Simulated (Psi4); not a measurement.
**PBE0/def2-SVP run of SF2 (sulfur difluoride)**

Aim: the vertical ionisation energy of SF2 (sulfur difluoride) at PBE0/def2-SVP, from 2 runs. 

The results are computed with Psi4 1.11.

4 further runs of the same task are left out: 4 set aside as unsound or not needed. Runs told in other sessions of the task aren't counted.

**What is known from experiment.**

Sulfur difluoride (SF$_2$), free molecule

Sulfur difluoride is a bent triatomic molecule with a singlet ground state, $\tilde{X}\,^1A_1$ [5]. The data below refer to the gas, except for one set of vibrational frequencies measured in a matrix.

Microwave spectroscopy gives an S–F bond length of $1.5921$ Å and an F–S–F angle of $98.20^\circ$, as compiled in a reference work [2]. A second compilation lists $158.8$ pm and $98^\circ$ [1]. The two lengths differ by about $0.4$ pm, while the angles agree to the nearest degree.

The electric dipole moment is tabulated as $3.50 \times 10^{-30}$ C m [3] and as $1.05$ D [4], which are the same value to the precision quoted.

For the vibrational fundamentals of the ground state, a compilation of gas-phase spectroscopy gives $840$ cm$^{-1}$ for the symmetric stretch $\nu_1$, $357$ cm$^{-1}$ for the bend $\nu_2$ and $809$ cm$^{-1}$ for the antisymmetric stretch $\nu_3$ [7]. Later high-resolution work on the gas places $\nu_3$ a few wavenumbers higher. Compiled values for the matrix-isolated molecule are $825.4$, $357.5$ and $799.2$ cm$^{-1}$ in the same order [6]. The matrix values of the two stretches are thus lower by about $15$ and $10$ cm$^{-1}$, whereas the bend is almost unchanged. Anharmonicity puts the observed stretching fundamentals below the corresponding harmonic frequencies, by roughly $10$ cm$^{-1}$.

Three $5p$ Rydberg states have been observed by mass-selective (3+1) resonance-enhanced multiphoton ionization of $^{32}$SF$_2$, made by a pulsed discharge through SF$_6$ and argon in a molecular beam [5]. Their 0–0 band origins, given as three-photon energies above the vibrationless level of the ground state, are $71837$ cm$^{-1}$ for $\tilde{K}(5p_1)$, $72134$ cm$^{-1}$ for $\tilde{L}(5p_2)$ and $72336$ cm$^{-1}$ for $\tilde{M}(5p_3)$ [5]. These are energies between vibrational levels, and neither vertical excitation energies nor maxima of one-photon absorption. The symmetric S–F stretch, read from the band intervals of each progression, is $915$ cm$^{-1}$ in $\tilde{K}$, $912$ cm$^{-1}$ in $\tilde{L}$ and $926$ cm$^{-1}$ in $\tilde{M}$ [5]. These three frequencies describe the excited states and are to be compared with calculations on those states, not on the ground state.

Sources

[1] a printed reference work, on bonding and geometry of period 3 fluorides
[2] a printed reference work, on gas-phase molecular structures of inorganic molecules
[3] a printed reference work, on dipole and quadrupole moments of gas molecules
[4] a printed reference work, on electric dipole moments of small molecules
[5] "Observation of the 5p Rydberg states of sulfur difluoride radical by resonance-enhanced multiphoton ionization spectroscopy" (2008, arXiv:0808.1200)
[6] a printed reference work, on vibrational frequencies of triatomic metal halide molecules
[7] a printed reference work, on vibrational frequencies of triatomic metal halides

This is context; the session makes no direct comparison.

## 1. Starting point

SF2 has 3 atoms, charge 0, and is taken as a singlet. As SMILES, `FSF`. Geometry: relaxed at PBE0-D4/def2-TZVP.

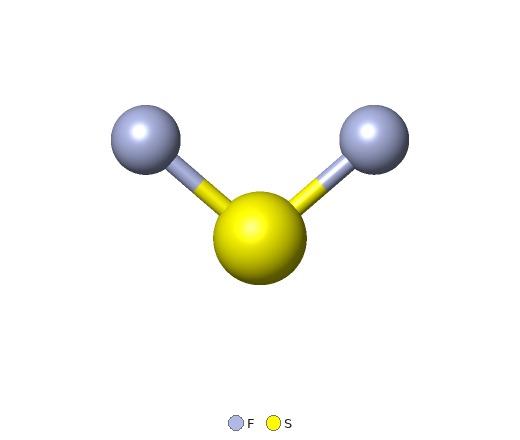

Viewed from a chosen angle; fluorine light blue, sulfur yellow.

## 2. The energy at PBE0/def2-SVP

f2s.in

```
memory 1.6 GB

molecule geom {
  0 1
  F      0.83174406     2.10978473     0.69050593
  S     -1.13759623     0.23910705    -0.59573616
  F      0.30583328    -2.34887288    -0.09476977
  units au
  symmetry c1
}

set basis def2-SVP
set puream true
set scf_type pk
set dft_radial_points 99
set dft_spherical_points 590
set d_convergence 1e-10
set e_convergence 1e-10

e = energy("pbe0")
print_variables()
```

Started as:

```bash
$ psi4 -n 1 f2s.in f2s.out
```

f2s.out (excerpt; [...] marks lines left out):

```text
[...]
  Running in c1 symmetry.
[...]
  Nuclear repulsion =  113.601141045020285
[...]
  Multiplicity = 1
[...]
  Nalpha       = 17
  Nbeta        = 17
[...]
    Number of basis functions: 46
[...]
   @RKS iter   1:  -597.15296076692402   -1.09807e-01   7.65639e-03 DIIS/ADIIS
[...]
   @RKS iter  12:  -597.19257450749956   -3.41061e-13   2.29237e-11 DIIS
[...]
    Orbital Energies [Eh]
    ---------------------
    Doubly Occupied:
       1A    -89.137529     2A    -24.811163     3A    -24.811091
       4A     -8.129736     5A     -6.075713     6A     -6.070922
       7A     -6.055785     8A     -1.281805     9A     -1.235709
      10A     -0.752286    11A     -0.579870    12A     -0.539144
      13A     -0.522068    14A     -0.471868    15A     -0.456775
      16A     -0.439369    17A     -0.259683
[...]
  @RKS Final Energy:  -597.19257450749956
   => Energetics <=
    Nuclear Repulsion Energy =            113.6011410450202845
    One-Electron Energy =               -1053.4899646859171298
    Two-Electron Energy =                 377.7088541240736390
    DFT Exchange-Correlation Energy =     -35.0126049906763086
    Empirical Dispersion Energy =           0.0000000000000000
    VV10 Nonlocal Energy =                  0.0000000000000000
    Total Energy =                       -597.1925745074994438
[...]
 Multipole Moments:
 ------------------------------------------------------------------------------------
     Multipole            Electronic (a.u.)      Nuclear  (a.u.)        Total (a.u.)
 ------------------------------------------------------------------------------------
 L = 1.  Multiply by 2.5417464519 to convert [e a0] to [Debye]
 Dipole X            :          0.3824203           -0.8932284           -0.5108081
 Dipole Y            :         -0.0715644            0.1671378            0.0955734
 Dipole Z            :         -0.0000000            0.0000000           -0.0000000
 Magnitude           :                                                    0.5196722
[...]
```

It took 6.3 s on 1 thread of Intel Xeon Platinum 8259CL at 2.50GHz (Skylake/Cascade Lake), shared host; peak memory 0.41 GiB.

## 3. The doublet cation

input.in

```
memory 1.6 GB

molecule {
  1 2
  F      0.83174406     2.10978473     0.69050593
  S     -1.13759623     0.23910705    -0.59573616
  F      0.30583328    -2.34887288    -0.09476977
  units au
  symmetry c1
}

set {
  basis def2-SVP
  reference uks
  puream true
  scf_type pk
  dft_radial_points 99
  dft_spherical_points 590
  d_convergence 1e-10
  e_convergence 1e-10
  maxiter 100
}

e, wfn = energy("pbe0", return_wfn=True)
```

Started as:

```bash
$ psi4 input.in input.out -n 1
```

input.out (excerpt; [...] marks lines left out):

```text
[...]
  Running in c1 symmetry.
[...]
  Nuclear repulsion =  113.601141045020285
[...]
  Multiplicity = 2
[...]
  Nalpha       = 17
  Nbeta        = 16
[...]
    Number of basis functions: 46
[...]
   @UKS iter   1:  -596.74142512648041    3.01728e-01   9.07609e-03 DIIS/ADIIS
[...]
   @UKS iter  15:  -596.81768878778769   -4.54747e-13   3.93369e-11 DIIS
[...]
   @S^2 Observed:                7.539204309E-01
[...]
    Orbital Energies [Eh]
    ---------------------
    Alpha Occupied:
       1A    -89.556683     2A    -25.153337     3A    -25.153265
       4A     -8.540546     5A     -6.482143     6A     -6.480865
       7A     -6.476982     8A     -1.618401     9A     -1.566790
      10A     -1.111110    11A     -0.905323    12A     -0.867777
      13A     -0.867375    14A     -0.802927    15A     -0.772535
      16A     -0.772088    17A     -0.642648
    Alpha Virtual:
      18A     -0.384816    19A     -0.347208    20A      0.008619
      21A      0.208910    22A      0.216796    23A      0.217092
      24A      0.283900    25A      0.311039    26A      0.340881
[...]
  @UKS Final Energy:  -596.81768878778769
   => Energetics <=
    Nuclear Repulsion Energy =            113.6011410450202845
    One-Electron Energy =               -1041.5414203590851230
    Two-Electron Energy =                 365.8029562189984745
    DFT Exchange-Correlation Energy =     -34.6803656927213666
    Empirical Dispersion Energy =           0.0000000000000000
    VV10 Nonlocal Energy =                  0.0000000000000000
    Total Energy =                       -596.8176887877876879
  UHF NO Occupations:
  HONO-2 :   15  A 1.9998072
  HONO-1 :   16  A 1.9984338
[...]
 Multipole Moments:
 ------------------------------------------------------------------------------------
     Multipole            Electronic (a.u.)      Nuclear  (a.u.)        Total (a.u.)
 ------------------------------------------------------------------------------------
 L = 1.  Multiply by 2.5417464519 to convert [e a0] to [Debye]
 Dipole X            :         -0.1870957           -0.8932284           -1.0803242
 Dipole Y            :          0.0350030            0.1671378            0.2021408
 Dipole Z            :         -0.0000000            0.0000000           -0.0000000
 Magnitude           :                                                    1.0990729
[...]
```

Wall time 9.6 s (1 thread of Intel Xeon Platinum 8259CL at 2.50GHz (Skylake/Cascade Lake), shared host); peak memory 0.41 GiB.

## 4. What came out

Level: PBE0/def2-SVP.

```
                                          quantity          value
                         singlet SF2: total energy  -597.19257 Eh
                        singlet SF2: dipole moment         1.32 D
                          singlet SF2: HOMO energy       -7.07 eV
                          singlet SF2: LUMO energy       -1.26 eV
                        singlet SF2: HOMO–LUMO gap        5.81 eV
                      doublet cation: total energy  -596.81769 Eh
doublet cation: HOMO energy (highest over α and β)      -17.49 eV
 doublet cation: LUMO energy (lowest over α and β)      -13.26 eV
                              doublet cation: ⟨S²⟩          0.754
vertical ionisation energy (to the doublet cation)      10.201 eV
```

The vertical ionisation energy comes to 10.20 eV (984 kJ/mol). The negative HOMO energy of the first species, 7.07 eV, lies 3.13 eV below that difference.
